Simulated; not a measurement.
# LaB6: lattice vibrations and screening

Aim: for LaB6, relax to small forces and stress, get the zone-centre modes and read the electric field gradients at the nuclei.

Computed with an electronic-structure code (DFT PBEsol, scalar-relativistic, plane waves, PAW, unless a step's input says otherwise).

1 further run of the same task is left out (set aside as unsound or not needed).

**The experiment to reproduce.**

From a printed reference work, data compilation, for a bulk crystal of LaB6: Raman line 682 cm⁻¹.

From “Magnetostriction of AlFe2B2 in High Magnetic Fields”, 2020, arxiv:2008.00057, for a powder of LaB6 at 300 K: lattice constant a 4.157 ± 0.0001 Å.

The runs below are set against these values where they give the same quantity.

### Step 1. Starting point

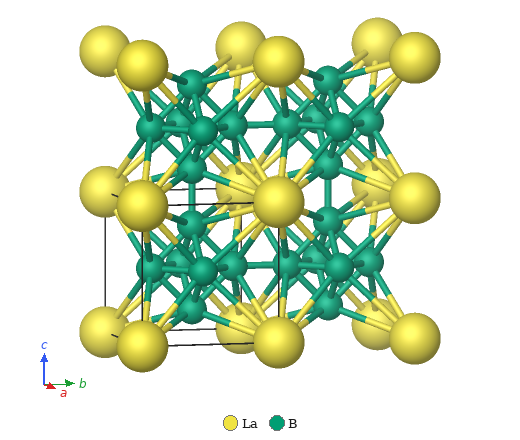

The starting structure, seen slightly off an axis (lanthanum yellow, boron teal). 1×2×2 cells are drawn. Atoms on the faces are drawn again on the opposite ones.

As a file:

```
CELL_PARAMETERS angstrom
4.12983 0.00000 0.00000
0.00000 4.12983 0.00000
0.00000 0.00000 4.12983
ATOMIC_POSITIONS crystal
La 0.00000 0.00000 0.00000
B 0.19967 0.50000 0.50000
B 0.50000 0.19967 0.50000
B 0.80033 0.50000 0.50000
B 0.50000 0.80033 0.50000
B 0.50000 0.50000 0.19967
B 0.50000 0.50000 0.80033
```

This cell was relaxed beforehand with the same method: volume 10.06 Å³/atom, gap on the mesh none (metal).

### Step 2. Tight relaxation for the response runs, with the smearing for a metal

Response functions are second derivatives at a minimum, so forces and stress are first brought close to zero on the mesh and occupations that the response runs use.

File input.yaml:

```yaml
crystal:
  lattice:
    - [4.1298262062, 0.0, 0.0]
    - [0.0, 4.1298262062, 0.0]
    - [0.0, 0.0, 4.1298262062]
  atoms:
    - { symbol: La, position: [0.0, 0.0, 0.0] }
    - { symbol: B, position: [0.1996699358, 0.5, 0.5] }
    - { symbol: B, position: [0.5, 0.1996699358, 0.5] }
    - { symbol: B, position: [0.8003300642, 0.5, 0.5] }
    - { symbol: B, position: [0.5, 0.8003300642, 0.5] }
    - { symbol: B, position: [0.5, 0.5, 0.1996699358] }
    - { symbol: B, position: [0.5, 0.5, 0.8003300642] }
basis:
  ecutwfc: 420
kpoints:
  mp_grid: { grid: [8, 8, 8] }
hamiltonian:
  xc: pbesol
scf:
  occupations: { method: fermi_dirac, width: 0.15 }
output:
  forces: true
  stress: true
  eigenvalues: true
relax:
  adjacent_minimum: "off"
  f_tol: 0.001
  max_steps: 60
  cell: { stress_tol: 0.01 }
```

Launch:

```console
dft run input.yaml --threads 2 --pin off --max-ram 5120MiB --backend cpu --events-out ev --progress --plain --runs-dir out
```

Output (excerpt; [...] marks lines left out):

```text
Warning: RAYON_NUM_THREADS=2 ignored (pool sized by the plan → 2); use --threads N
[...]
Pseudopotentials: kind: paw
Pseudopotential: La, paw, valence charge 11, recommended cutoff 420 eV (normal), La.paw
Pseudopotential: B, paw, valence charge 3, recommended cutoff 420 eV (normal), B.paw
Functional definition: PBEsol
[...]
Crystal: 7 atoms, lattice volume = 70.436 Å³
Basis set: ecut = 420 eV, 1357 PW (Γ), exchange–correlation on 60×60×60 points (8 copies of the dense FFT grid, shifted against one another)
Bands: 22, of which v1, the nominal top of the filled ones, is band 15 counted from 1 (14 counted from 0)
Symmetry: 48 space group operations
Space group: Pm-3m (ITA 221), of the structure as read, at distance tolerance 4.1e-5 Å
k-points: 35 of 512
[...]
SCF iter   1: F=—  HF=-7081.277785 eV  |F-HF|=—  |Δ(HF+E_count)|=         —  Δρ=4.64e-3  dr2=2.45e-2  ethr=1.77e-3  ⟨swp⟩=4.5  Hψ=3491  notcnv=0
[...]
relax step   1: F+E_penalty+E_count = -7081.26902359 eV  Δ(F+E_penalty+E_count) = +0.000e0 eV  max|allowed force component| = 1.791e-4 eV/Å  Δτ_max = 0.0000 Å  P = +0.074 GPa  Ω = 70.436 Å³  (6 SCF iters, dr2 threshold 1.00e-7 eV, accepted)
[...]
relax step   3: F+E_penalty+E_count = -7081.26898776 eV  Δ(F+E_penalty+E_count) = +9.252e-6 eV  max|allowed force component| = 7.480e-4 eV/Å  Δτ_max = 0.0000 Å  P = +0.001 GPa  Ω = 70.464 Å³  energy of the carried Pulay correction = -4.232e-5 eV  (4 SCF iters, dr2 threshold 8.56e-10 eV, accepted)
[...]
Fermi energy:    12.182862 eV
[...]
--- Forces (eV/Å), atoms counted from 1 ---
  atom   1  La    -0.00000000    -0.00000000     0.00000000
  atom   2  B     -0.00073561    -0.00000000    -0.00000000
  atom   3  B      0.00000000    -0.00073561     0.00000000
  atom   4  B      0.00073561     0.00000000     0.00000000
  atom   5  B     -0.00000000     0.00073561    -0.00000000
  atom   6  B     -0.00000000    -0.00000000    -0.00073561
  atom   7  B      0.00000000     0.00000000     0.00073561
[...]
--- Stress (GPa, compression-positive) ---
        0.002065      -0.000000       0.000000
       -0.000000       0.002065      -0.000000
        0.000000      -0.000000       0.002065
  P = ⅓ Tr σ = 0.0021 GPa (0.021 kbar)
--- Band table (eV; the first three rows and the last of 35) ---
[... band rows left out ...]
[...]
--- Relaxed structure (3 steps of the walk, 3 accepted, 1 SCFs on fresh bases) ---
  F+E_penalty+E_count = -7081.26900795 eV   max|allowed force component| = 7.356e-4 eV/Å   (the final SCF, on the basis selected at the relaxed cell)
  cell:  # Å, volume = 70.4642 Å³
    - [4.130375090430116, 1.3240768367662246e-34, 0.0]
    - [1.3240768367662246e-34, 4.130375090430116, 4.012354050806741e-36]
    - [4.012354050806741e-36, 4.012354050806741e-36, 4.130375090430116]
  atoms:
    - { symbol: La, position: [-6.153040624196114e-22, 1.0255067706997671e-21, 7.032046427655662e-22] }
    - { symbol: B, position: [0.19967885926261708, 0.5, 0.5] }
    - { symbol: B, position: [0.5, 0.19967885926261708, 0.5] }
    - { symbol: B, position: [0.8003211407373829, 0.5, 0.5] }
    - { symbol: B, position: [0.5, 0.8003211407373829, 0.5] }
    - { symbol: B, position: [0.5, 0.5, 0.19967885926261708] }
    - { symbol: B, position: [0.5, 0.5, 0.8003211407373829] }
```

Wall time 16 s (2 threads of Intel Xeon at 2.50GHz (Skylake/Cascade Lake), shared host); peak memory 0.41 GiB.

The steps of the relaxation:

```csv
step,E - E(step 1) (eV/cell),largest force component (eV/Å),pressure (GPa),volume (Å³)
1,0.0000,0.0002,0.07,70.44
2,0.0000,0.0014,0.02,70.46
3,0.0000,0.0007,0.00,70.46
4,0.0000,0.0007,0.00,70.46
```

Step 1 is the start. Step 4 repeats the geometry before it on a plane-wave basis chosen anew for that cell, so its energy need not be comparable with the rows above.

|  | before | after | change |
| --- | --- | --- | --- |
| a (Å) | 4.130 | 4.130 | 0.0 % |
| b (Å) | 4.130 | 4.130 | 0.0 % |
| c (Å) | 4.130 | 4.130 | 0.0 % |
| volume (Å³/atom) | 10.06 | 10.07 | 0.0 % |
| shortest distance (Å) | 1.649 | 1.649 | 0.0 % |
| space group (0.01 Å) | Pm-3m | Pm-3m | same |

Forces and stress were held to the start's 48 operations: a distortion of lower symmetry was not tested.

### Step 3. Linear response at Γ

File input.yaml:

```yaml
crystal:
  lattice:
    - [4.1303750904, 0.0, 0.0]
    - [0.0, 4.1303750904, 0.0]
    - [0.0, 0.0, 4.1303750904]
  atoms:
    - { symbol: La, position: [0.0, 0.0, 0.0] }
    - { symbol: B, position: [0.1996788593, 0.5, 0.5] }
    - { symbol: B, position: [0.5, 0.1996788593, 0.5] }
    - { symbol: B, position: [0.8003211407, 0.5, 0.5] }
    - { symbol: B, position: [0.5, 0.8003211407, 0.5] }
    - { symbol: B, position: [0.5, 0.5, 0.1996788593] }
    - { symbol: B, position: [0.5, 0.5, 0.8003211407] }
basis:
  ecutwfc: 420
kpoints:
  mp_grid: { grid: [8, 8, 8] }
hamiltonian:
  xc: pbesol
scf:
  occupations: { method: fermi_dirac, width: 0.15 }
output:
  eigenvalues: true
phonons:
  method: dfpt
  eigenvectors: true
```

Launch:

```console
dft run input.yaml --threads 2 --pin off --max-ram 5120MiB --backend cpu --events-out ev --progress --plain --runs-dir out
```

Output (excerpt; [...] marks lines left out):

```text
Warning: RAYON_NUM_THREADS=2 ignored (pool sized by the plan → 2); use --threads N
zone centre: on kpoints.mp_grid the ground state, and the responses unless they are solved on pairs of k-points, stand on 125 of the mesh's 512 k-points, reduced under 4 symmetry operations, with k and −k counted as one. Each operation leaves every solved displacement unchanged or reverses it
[...]
[... 4 set-up lines as earlier in the session ...]
[...]
Crystal: 7 atoms, lattice volume = 70.464 Å³
Basis set: ecut = 420 eV, 1357 PW (Γ), exchange–correlation on 60×60×60 points (8 copies of the dense FFT grid, shifted against one another)
Bands: 22, of which v1, the nominal top of the filled ones, is band 15 counted from 1 (14 counted from 0)
[...]
SCF converged after 9 iterations
Free energy (F): -7081.269008 eV
[...]
E sigma→0 (E₀):  -7081.238687 eV
Entropy (-TS):   -0.060642 eV (-8.663 meV/atom)
Fermi energy:    12.182862 eV
[...]
--- Band table (eV; the first three rows and the last of 125) ---
[... band rows left out ...]
[...]
--- Phonons (Γ-DFPT): 3 representative perturbations + reference, on 125 of 512 k-points (Σ response iterations 9) ---
  k mesh reduced under 4 symmetry operations, with k and −k counted as one. Each operation leaves every solved displacement unchanged or reverses it
  ASR residual: 3.114e-5 → 0.000e0 eV/Å²; symmetrization residual: 4.782e-7 eV/Å²
  ASR residual per site (eV/Å²): 3.11e-5 4.07e-6 4.07e-6 4.07e-6 4.07e-6 4.07e-6 4.07e-6
  Γ frequencies (cm⁻¹): 0.00 0.00 0.00 185.67 185.67 185.67 518.92 518.92 518.92 563.02 563.02 563.02 704.36 704.36 704.36 857.56 857.56 857.56 1136.66 1136.66 1286.42
  non-analytic LO–TO correction: not included (Born effective charges unavailable; polar crystals: no LO–TO splitting at Γ)
```

Run time: 86 s. Hardware: 2 threads of Intel Xeon at 2.50GHz (Skylake/Cascade Lake), shared host; peak memory 1.1 GiB.

The optical modes at Γ, the three translations left out (i: imaginary):

```csv
cm⁻¹,modes
186,3
519,3
563,3
704,3
858,3
1137,2
1286,1
```

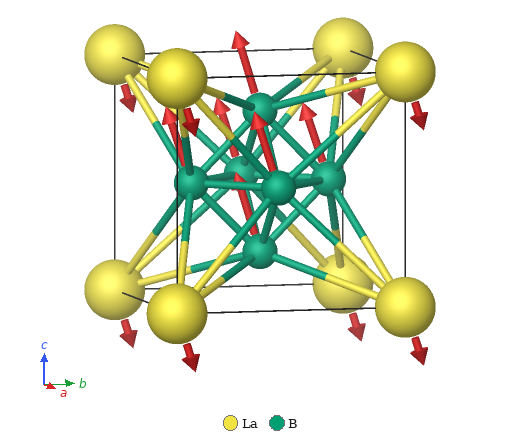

Displacements in the lowest optical mode (186 cm⁻¹), as red arrows in proportion to each atom's move. It is one member of a degenerate level, so its direction within the level is arbitrary.

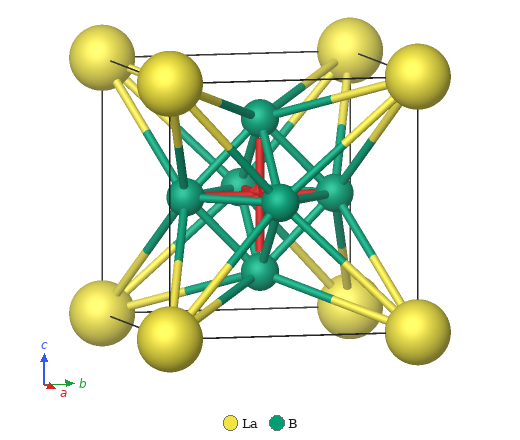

Displacements in the highest mode (1286 cm⁻¹), as red arrows in proportion to each atom's move.

### Step 4. Field gradients

input.yaml, as its differences from that of step 3:

```diff
@@ -22,5 +22,11 @@
 output:
+  forces: true
+  stress: true
   eigenvalues: true
-phonons:
-  method: dfpt
-  eigenvectors: true
+  efg: {}
+checkpoint:
+  read: start.run
+  write: ck
+  compress: false
+  write_wavefunctions: false
+  write_every: 100000
```

Launch:

```console
dft run input.yaml --threads 2 --pin off --max-ram 5120MiB --backend cpu --events-out ev --progress --plain --runs-dir out
```

Output:

```text
Warning: RAYON_NUM_THREADS=2 ignored (pool sized by the plan → 2); use --threads N
La: output.efg is read without spin–orbit coupling, which moves field gradients at and beside such atoms by some per cent and up to a factor of two; PAW files take it under magnetization.noncollinear and magnetization.spin_orbit
Engine: dft, x86_64-unknown-linux-gnu
[... 4 set-up lines as earlier in the session ...]
  exchange = pbesol_x
  correlation = pbesol_c
Crystal: 7 atoms, lattice volume = 70.464 Å³
Basis set: ecut = 420 eV, 1357 PW (Γ), exchange–correlation on 60×60×60 points (8 copies of the dense FFT grid, shifted against one another)
Bands: 22, of which v1, the nominal top of the filled ones, is band 15 counted from 1 (14 counted from 0)
[... 2 set-up lines as earlier in the session ...]
k-points: 35 of 512
Non-local potential: La, projectors of the file, l = 0: 3, l = 1: 2, l = 2: 2, l = 3: 3
Non-local potential: B, projectors of the file, l = 0: 2, l = 1: 2, l = 2: 1
PAW form: soft (Blöchl's): semilocal exchange-correlation on the pseudo side does not see the compensation charge
PAW frozen core: La, regenerated for the run's functional, and the local potential with it (the file was generated under x = pbe(κ = 0.804, μ = 0.2195149727645171), c = pbe(β = 0.06672455060314922))
PAW frozen core: B, regenerated for the run's functional, and the local potential with it (the file was generated under x = pbe(κ = 0.804, μ = 0.2195149727645171), c = pbe(β = 0.06672455060314922))
PAW one-centre angular grid: La, 590 points (default); XC on 64 Gauss nodes
PAW one-centre angular grid: B, 110 points (default); XC on 64 Gauss nodes
Initial density: read from a saved state, or passed on in memory by an earlier SCF of this step, an earlier step, the calling program or the single point that the run made first
Initial wavefunctions: pseudopotential atomic-orbital guess
Functional: x = pbesol(κ = 0.804, μ = 0.12345679012345678), c = pbesol(β = 0.046)
iter 1 solved again at ethr=3.02e-8 eV; its pass at ethr=3.10e-3 eV (dr2=8.77e-6 eV) is discarded
SCF iter   1: F=—  HF=-7081.269007 eV  |F-HF|=—  |Δ(HF+E_count)|=         —  Δρ=1.79e-7  dr2=1.65e-11  ethr=3.02e-8  ⟨swp⟩=4.6  Hψ=6195  notcnv=0
eigensolver tolerance schedule: the retry pair's looser diagonalisation over-reported the residual by 532844.88 of it (diagonalisation noise at an unbounded share of the residual, at the tolerance the schedule requests for it); recorded, not acted on — ethr = c·dr2/N_el stays at c = 1.0e-1
preconditioner: auto → Kerker (q_TF=auto, 2.353 Å⁻¹)  [metal: Δε(μ)=0.042 eV  Ē_g=10.592 eV  σ=0.150 eV  W_gap=0.07  n_scr=18 (ndim 8)  ℏωp=23.0 eV  f_vac=0.000  D(μ)=0.79/eV (n_scr^D=0)]
SCF iter   2: F=-7081.269008 eV  HF=-7081.269008 eV  |F-HF|=4.55e-12  |Δ(HF+E_count)|=   6.27e-7  Δρ=6.82e-8  dr2=2.29e-12  ethr=1.00e-12  ⟨swp⟩=5.8  Hψ=2748  notcnv=0
SCF 1 converged in 2 iterations: F = -7081.269008 eV  dr2 = 2.29e-12
SCF converged after 2 iterations
Free energy (F): -7081.269008 eV
Harris-Foulkes:  -7081.269008 eV  (|F-HF|=4.55e-12)
Internal energy: -7081.208366 eV  (E = F + TS)
E sigma→0 (E₀):  -7081.238687 eV
Entropy (-TS):   -0.060642 eV (-8.663 meV/atom)
Fermi energy:    12.182862 eV
--- Per-component energies (eV) ---
  E_band       = 52.234098
  E_kinetic    = 494.489983
  E_local      = -379.993261  (includes V_loc(G=0)·N_el)
  E_nonlocal   = 167.944866
  E_hartree    = 116.881839
  E_xc         = -333.959973
  E_vxc        = -380.627894  (∫ρ·V_xc dr)
  E_paw        = -5783.427383  (= ΣΔE_a)
  E_vpaw       = -83.343266  (= ΣTr[D̂ρ^β])
  E_aug_tail   = -0.000016  (compensation charges beyond the density's cutoff)
  E_ewald      = -1363.402197
  E_core_change = 0.257775  (= ΣΔE_core)
  E_smearing   = -0.060642  (= −TS)
  E_closure    = 0.000000  (closes the sum)
  Σ components = -7081.269008   (vs F -7081.269008, Δ=0.00e0)
--- Forces (eV/Å), atoms counted from 1 ---
  atom   1  La     0.00000000     0.00000000     0.00000000
  atom   2  B     -0.00073740     0.00000000     0.00000000
  atom   3  B     -0.00000000    -0.00073740     0.00000000
  atom   4  B      0.00073740    -0.00000000    -0.00000000
  atom   5  B      0.00000000     0.00073740     0.00000000
  atom   6  B     -0.00000000    -0.00000000    -0.00073740
  atom   7  B      0.00000000     0.00000000     0.00073740
  max |Σ_I F_I| component: 1.04e-17 eV/Å
--- Stress (GPa, compression-positive) ---
        0.002069       0.000000       0.000000
        0.000000       0.002069       0.000000
        0.000000       0.000000       0.002069
  P = ⅓ Tr σ = 0.0021 GPa (0.021 kbar)
--- PAW observables at the nuclei: V_zz in 10²¹ V/m², potentials from the cell's mean, atoms counted from 1 ---
  atom   1  La V_zz =    -0.000000   η = 0.0000   by run symmetry: forbidden
            electrostatic potential = -9876.319017 V   contact ρ = none
  atom   2  B  V_zz =    -1.032108   η = 0.0000   by run symmetry: allowed
            electrostatic potential = -329.832071 V   contact ρ = none
  atom   3  B  V_zz =    -1.032108   η = 0.0000   by run symmetry: allowed
            electrostatic potential = -329.832071 V   contact ρ = none
  atom   4  B  V_zz =    -1.032108   η = 0.0000   by run symmetry: allowed
            electrostatic potential = -329.832071 V   contact ρ = none
  atom   5  B  V_zz =    -1.032108   η = 0.0000   by run symmetry: allowed
            electrostatic potential = -329.832071 V   contact ρ = none
  atom   6  B  V_zz =    -1.032108   η = 0.0000   by run symmetry: allowed
            electrostatic potential = -329.832071 V   contact ρ = none
  atom   7  B  V_zz =    -1.032108   η = 0.0000   by run symmetry: allowed
            electrostatic potential = -329.832071 V   contact ρ = none
--- Band table (eV; the first three rows and the last of 35) ---
  k-point 0: bands = ["-20.6761", "-4.4154", "-4.4154", "-4.4154", "-3.3619", "4.2627", "4.7173", "4.7173", "4.7173", "5.2911", "5.2911", "10.3805", "10.3805", "10.3805", "12.4481", "12.4481", "12.4481", "13.7772", "13.7772", "14.1178", "14.3071", "14.3071"]
  k-point 1: bands = ["-20.6722", "-4.6065", "-4.4023", "-4.4023", "-3.1652", "3.4841", "4.7048", "4.7048", "4.8194", "5.3561", "6.2008", "9.9545", "9.9545", "10.4314", "11.7471", "12.9303", "12.9303", "13.8178", "14.1215", "14.1374", "14.3256", "14.3256"]
  k-point 2: bands = ["-20.6625", "-4.9389", "-4.3702", "-4.3702", "-2.8021", "2.5338", "4.6686", "4.6686", "5.0862", "5.5292", "7.4871", "9.3276", "9.3276", "10.5627", "10.7376", "13.5541", "13.5541", "13.8424", "14.2064", "14.3218", "14.3793", "14.3793"]
  k-point 34: bands = ["-20.5976", "-4.7206", "-4.7206", "-4.7206", "-2.5204", "2.2000", "2.2000", "2.2000", "7.5461", "7.5461", "7.5461", "9.8727", "9.8727", "9.8727", "13.7353", "14.0399", "14.0399", "14.0399", "14.0575", "14.0575", "14.0575", "16.7199"]
```

Wall time 6.1 s (2 threads of Intel Xeon at 2.50GHz (Skylake/Cascade Lake), shared host); peak memory 0.45 GiB.

One row a distinct site:

```csv
atom,V_zz (10²¹ V/m²),η
La1,0.000,zero by symmetry
B2,-1.03,0.00
```

### Step 5. What came out

| quantity | value |
| --- | --- |
| optical modes at Γ | 186 to 1286 cm⁻¹ |
| largest V_zz, in size | 1.03 ×10²¹ V/m² at B |

**Reading.** No zone-centre mode is imaginary. That tests stability at Γ alone. Measured lines, each beside the nearest calculated frequency (matched by position alone): 682 measured, 704 calculated; 1120 measured, 1137 calculated; 1258 measured, 1286 calculated cm⁻¹; the first is 682 cm⁻¹ (a printed reference work, data compilation). B2 feels the strongest gradient, -1.03 ×10²¹ V/m². η is zero at all sites: each lies on an axis of threefold or higher symmetry, or has no gradient. Spin-orbit coupling is left out, which matters for gradients at heavy nuclei. Spin-orbit coupling is left out for La. For a metal these values are sensitive to the k mesh. Measured lattice constant a of LaB6: 4.157 Å (300 K; powder; “Magnetostriction of AlFe2B2 in High Magnetic Fields”, 2020, arxiv:2008.00057). This calculation gives 4.130 Å (-0.6 %). That is the cell relaxed with PBEsol. The calculation is for a static lattice.
